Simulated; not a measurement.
**CH2F2 (difluoromethane) at 6 levels**

We compute a comparison of 6 runs (BHLYP/STO-3G, UB3LYP/STO-3G, MP2/STO-3G, BCCD(T)/STO-3G, CCSDTQ/STO-3G, UCCSD(T)/STO-3G) of CH2F2 (difluoromethane). 

The results are computed with an electronic-structure code.

44 further runs of the same task are left out: 1 that didn't finish, 43 set aside as unsound or not needed.

**Experimental background.**

Difluoromethane is a near-prolate asymmetric top, and its rotational constants are A = 1.639, B = 0.354 and C = 0.309 cm⁻¹ [4]. Compiled values of the gas-phase electric dipole moment are 1.97 D [8], 1.978 D [9] and 6.54 × 10⁻³⁰ C m [7]; the last is an older value and, once converted, slightly below the other two.

Three ground-state vibrational wavenumbers come from an older compilation: 1508 cm⁻¹ for the CH₂ deformation ν₂, 1079 cm⁻¹ for the C–F stretch ν₃ and 532 cm⁻¹ for the CF₂ deformation ν₄ [12]. The ν₃ value is unusual, since this fundamental is normally placed near 1110 cm⁻¹.

The standard enthalpy of formation of the gas is given as −452.2 kJ/mol [5] and −452.3 kJ/mol [6]. An older compiled value, −106.3 kcal/mol [2], is less negative by about 7 kJ/mol. The atomization enthalpy of 420.1 kcal/mol [2] probably rests on that older value and would then be slightly too low. A static calculation leaves out the zero-point energy, roughly 20 kcal/mol, and so gives a larger atomization energy than the measured enthalpy.

The first ionisation energy is 12.71 eV [10]. Dissociative photoionization to CHF₂⁺ and a hydrogen atom has a 0 K onset of 13.060 ± 0.015 eV [1]. The C 1s binding energy, from X-ray photoelectron spectroscopy of the gas, is 296.4 ± 0.2 eV [3].

In the vacuum-ultraviolet absorption spectrum, the first band is centred on 9.28 eV, a value quoted from earlier work that compared absorption with fluorescence [11]. The second band, recorded with synchrotron radiation on commercial gas at room temperature, is most intense at 10.285 eV, above its apparent onset; it is assigned to a Rydberg state with n = 3, whereas the first band is described as largely valence in character [11]. In a reanalysed earlier spectrum, a peak at 11.732 eV is assigned, with the help of a calculation, to the 3¹B₁ valence state, which accounts for some of the peaks in the third band but not for its whole range [11]. The most intense band of the spectrum, also from earlier data, is about 2 eV wide with a broad maximum near 15.7 eV; it overlaps the band before it and is held to contain both valence and Rydberg states, so the maximum is not the energy of a single transition [11].

Sources

[1] a printed reference work, on dissociative photoionization thermochemistry of fluorinated ethenes
[2] a printed reference work, on atomization energies and formation heats of organic molecules
[3] a printed reference work, on core-level binding energies of small gas molecules
[4] a printed reference work, on rotational constants, vibrational frequencies and rotation barriers of molecules
[5] a printed reference work, on standard thermodynamic properties of carbon compounds
[6] a printed reference work, on standard thermodynamic properties of chemical substances
[7] a printed reference work, on molecular polarisabilities and hyperpolarisabilities of small molecules
[8] a printed reference work, on gas-phase electric dipole moments of small molecules
[9] a printed reference work, on electric dipole moments of small molecules
[10] a printed reference work, on gas-phase proton affinities and ionisation energies
[11] "The valence and Rydberg states of difluoromethane: A combined experimental vacuum ultraviolet spectrum absorption and theoretical study by ab initio configuration interaction and density functional computations" (2023, arXiv:2307.13354)
[12] a printed reference work, on photoelectron spectra of fluoromethanes and halogenated ethane

This is context; the session makes no direct comparison.

### Step 1. The molecule

The species is CH2F2 (5 atoms), meant as a singlet with charge 0. SMILES: `FCF`. The H5–C2 distance was set to 1.640 Å, away from the relaxed value. At this shape a bond of the SMILES string is far longer than usual.

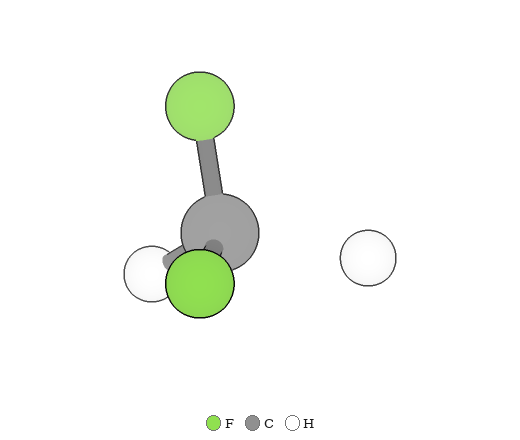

Viewed from a chosen angle; fluorine green, carbon grey, hydrogen white.

### Step 2. A single-point energy at BHLYP/STO-3G (run 1)

File molecule.yaml:

```yaml
crystal:
  periodic: [false, false, false]
  atoms:
    - symbol: F
      position_ang: [-1.150900, -0.249351, 1.012701]
    - symbol: C
      position_ang: [-0.067500, -0.457451, 0.232101]
    - symbol: F
      position_ang: [1.012900, -0.619751, 1.027601]
    - symbol: H
      position_ang: [-0.220300, -1.373451, -0.345099]
    - symbol: H
      position_ang: [0.165300, 0.864200, -0.711100]
basis:
  gaussian:
    orbitals: STO-3G
hamiltonian:
  xc: {name: BHLYP}
accuracy: high
```

The run is started by

```console
$ dft run molecule.yaml --threads 1 --pin off --max-ram 2610MiB --events-out events.jsonl --progress --plain --runs-dir runs
```

The log of the run:

```text
Warning: RAYON_NUM_THREADS=1 ignored (pool sized by the plan → 1); use --threads N
Functional definition: BHLYP
  name "BHLYP"
  parameter a = 0.5
  exchange = (1 - a)*b88_x + a*exact_x
  correlation = lyp_c
295 factors; integrals over basis functions are off by at most 3.7e-8 eV
mean field evaluation 1: about -6403.9730 eV, gradient 2.7e1 eV
mean field evaluation 2: about -6405.0254 eV, gradient 2.2e1 eV
mean field evaluation 4: about -6406.4434 eV, gradient 1.8e-1 eV
mean field evaluation 8: about -6406.4832 eV, gradient 1.0e-3 eV
mean field -6406.48319143 eV, -235.4339148149 hartree, gradient 9.0e-8 eV, S^2 0.000000; 0 other end points of the search recorded, 0 dependent functions left out
reference -6406.48320570 eV, -235.4339153390 hartree; 13, 13 occupied and 4, 4 virtual orbitals, 295 factors
Total energy: -6406.48320570 eV, -235.4339153390 hartree
```

Run time: 0.66 s. Hardware: 1 thread of Arm Neoverse V2, shared host; peak memory 0.09 GiB.

### Step 3. The energy at UB3LYP/STO-3G (run 2)

File run.yaml:

```yaml
crystal:
  periodic: [false, false, false]
  atoms:
    - {symbol: F, position_ang: [-1.150900, -0.249351, 1.012701]}
    - {symbol: C, position_ang: [-0.067500, -0.457451, 0.232101]}
    - {symbol: F, position_ang: [1.012900, -0.619751, 1.027601]}
    - {symbol: H, position_ang: [-0.220300, -1.373451, -0.345099]}
    - {symbol: H, position_ang: [0.165300, 0.864200, -0.711100]}
basis:
  gaussian: {orbitals: STO-3G}
magnetization: {spin_polarized: true, initial_magnetization: 0}
hamiltonian: {xc: {name: B3LYP}}
accuracy: high
```

The run is started by

```console
$ dft run run.yaml --threads 1 --pin off --max-ram 2610MiB --events-out events.jsonl --progress --plain --runs-dir runs
```

The log of the run:

```text
Warning: RAYON_NUM_THREADS=1 ignored (pool sized by the plan → 1); use --threads N
Functional definition: B3LYP
  name "B3LYP"
  parameter a0 = 0.2
  parameter ax = 0.72
  parameter ac = 0.81
  exchange = (1 - a0 - ax)*slater_x + ax*b88_x + a0*exact_x
  correlation = (1 - ac)*vwn_rpa_c + ac*lyp_c
295 factors; integrals over basis functions are off by at most 3.7e-8 eV
mean field evaluation 1: about -6406.5765 eV, gradient 1.6e1 eV
mean field evaluation 2: about -6405.5631 eV, gradient 2.1e1 eV
mean field evaluation 4: about -6408.3276 eV, gradient 3.9e-1 eV
mean field evaluation 8: about -6408.2973 eV, gradient 2.8e-3 eV
mean field evaluation 16: about -6408.2973 eV, gradient 6.9e-8 eV
mean field -6408.29728328 eV, -235.5005814605 hartree, gradient 6.9e-8 eV, S^2 0.000000; 0 other end points of the search recorded, 0 dependent functions left out
reference -6408.29730398 eV, -235.5005822212 hartree; 13, 13 occupied and 4, 4 virtual orbitals, 295 factors
Total energy: -6408.29730398 eV, -235.5005822212 hartree
```

Wall time 1.3 s (1 thread of Arm Neoverse V2, shared host); peak memory 0.12 GiB.

Runs 3 to 5 aren't shown in full; the table further down has their settings and results.

### Step 4. A single-point energy at UCCSD(T)/STO-3G (run 6)

File in.yaml:

```yaml
crystal:
  periodic: [false, false, false]
  atoms:
    - {symbol: F, position_ang: [-1.150900, -0.249351, 1.012701]}
    - {symbol: C, position_ang: [-0.067500, -0.457451, 0.232101]}
    - {symbol: F, position_ang: [1.012900, -0.619751, 1.027601]}
    - {symbol: H, position_ang: [-0.220300, -1.373451, -0.345099]}
    - {symbol: H, position_ang: [0.165300, 0.864200, -0.711100]}
basis:
  gaussian:
    orbitals: STO-3G
magnetization:
  spin_polarized: true
correlation:
  method: ccsd_t
  frozen_orbitals: {C: 1, F: 1, H: 0}
accuracy: high
scf:
  omitted_lower_state_checks: [cluster_reference, increment]
```

The run is started by

```console
$ dft run in.yaml --threads 1 --pin off --max-ram 2610MiB --events-out events.jsonl --progress --plain --runs-dir runs
```

The log of the run (excerpt; [...] marks lines left out):

```text
Warning: RAYON_NUM_THREADS=1 ignored (pool sized by the plan → 1); use --threads N
Functional definition: HF
  name "HF"
[...]
295 factors; integrals over basis functions are off by at most 3.7e-8 eV
[...]
mean field -6381.60412252 eV, -234.5196258960 hartree, gradient 1.3e-8 eV, S^2 0.217012; 1 other end points of the search recorded, 0 dependent functions left out
3 core orbitals not correlated: weight in the atoms' cores, before any rotation towards them, 1.000 or more for the frozen orbitals, at most 0.000 for the correlated occupied ones
reference -6381.60412252 eV, -234.5196258960 hartree; 10, 10 occupied and 4, 4 virtual orbitals, 295 factors
second order -2.49391742 eV of doubles, -0.00000000 eV of singles
cycle   1  -3.04212945 eV  change   -5.5e-1 eV  update   8.8e-2
[...]
cycle  22  -3.80918878 eV  change   9.9e-10 eV  update  4.6e-10
perturbative correction -0.11454593 eV, -0.0042094854 hartree
Total energy: -6385.52785723 eV, -234.6638204871 hartree
Checks for a lower state left out: cluster_reference, increment
```

It took 0.22 s on 1 thread of Arm Neoverse V2, shared host.

### Step 5. All runs side by side

| run | level | frozen core orbitals | energy (Eh) | wall time |
| --- | --- | --- | --- | --- |
| 1 | BHLYP/STO-3G | – | -235.433915 | 0.66 s |
| 2 | UB3LYP/STO-3G | – | -235.500582 | 1.3 s |
| 3 | MP2/STO-3G | 3 | -234.621430 | 0.08 s |
| 4 | BCCD(T)/STO-3G | 3 | -234.664017 | 0.14 s |
| 5 | CCSDTQ/STO-3G | 3 | -234.665159 | 7.8 s |
| 6 | UCCSD(T)/STO-3G | 3 | -234.663820 | 0.22 s |

### Step 6. Summary of results

| quantity | value |
| --- | --- |
| run 6: total energy | -234.66382 Eh |
| run 6: correlation energy (3 core orbitals frozen) | -144.2 mEh |
| run 6: (T) correction | -4.21 mEh |
| run 6: ⟨S²⟩ of the reference determinant | 0.217 |
| run 6: T1 diagnostic | 0.041 |

What this shows: Totals of different functionals can't be ranked against each other. In runs 3, 4, 5 the log says that unrestricted orbitals would lower the reference, so the values rest on an unstable closed-shell determinant (other closed-shell runs at this shape may share the fault). In runs 1, 2, 3, 4, 5, 6 the basis is minimal, so the values are rough. Spin contamination of the reference: run 6 ⟨S²⟩ = 0.22. All runs together took 10 s, the longest 7.8 s.
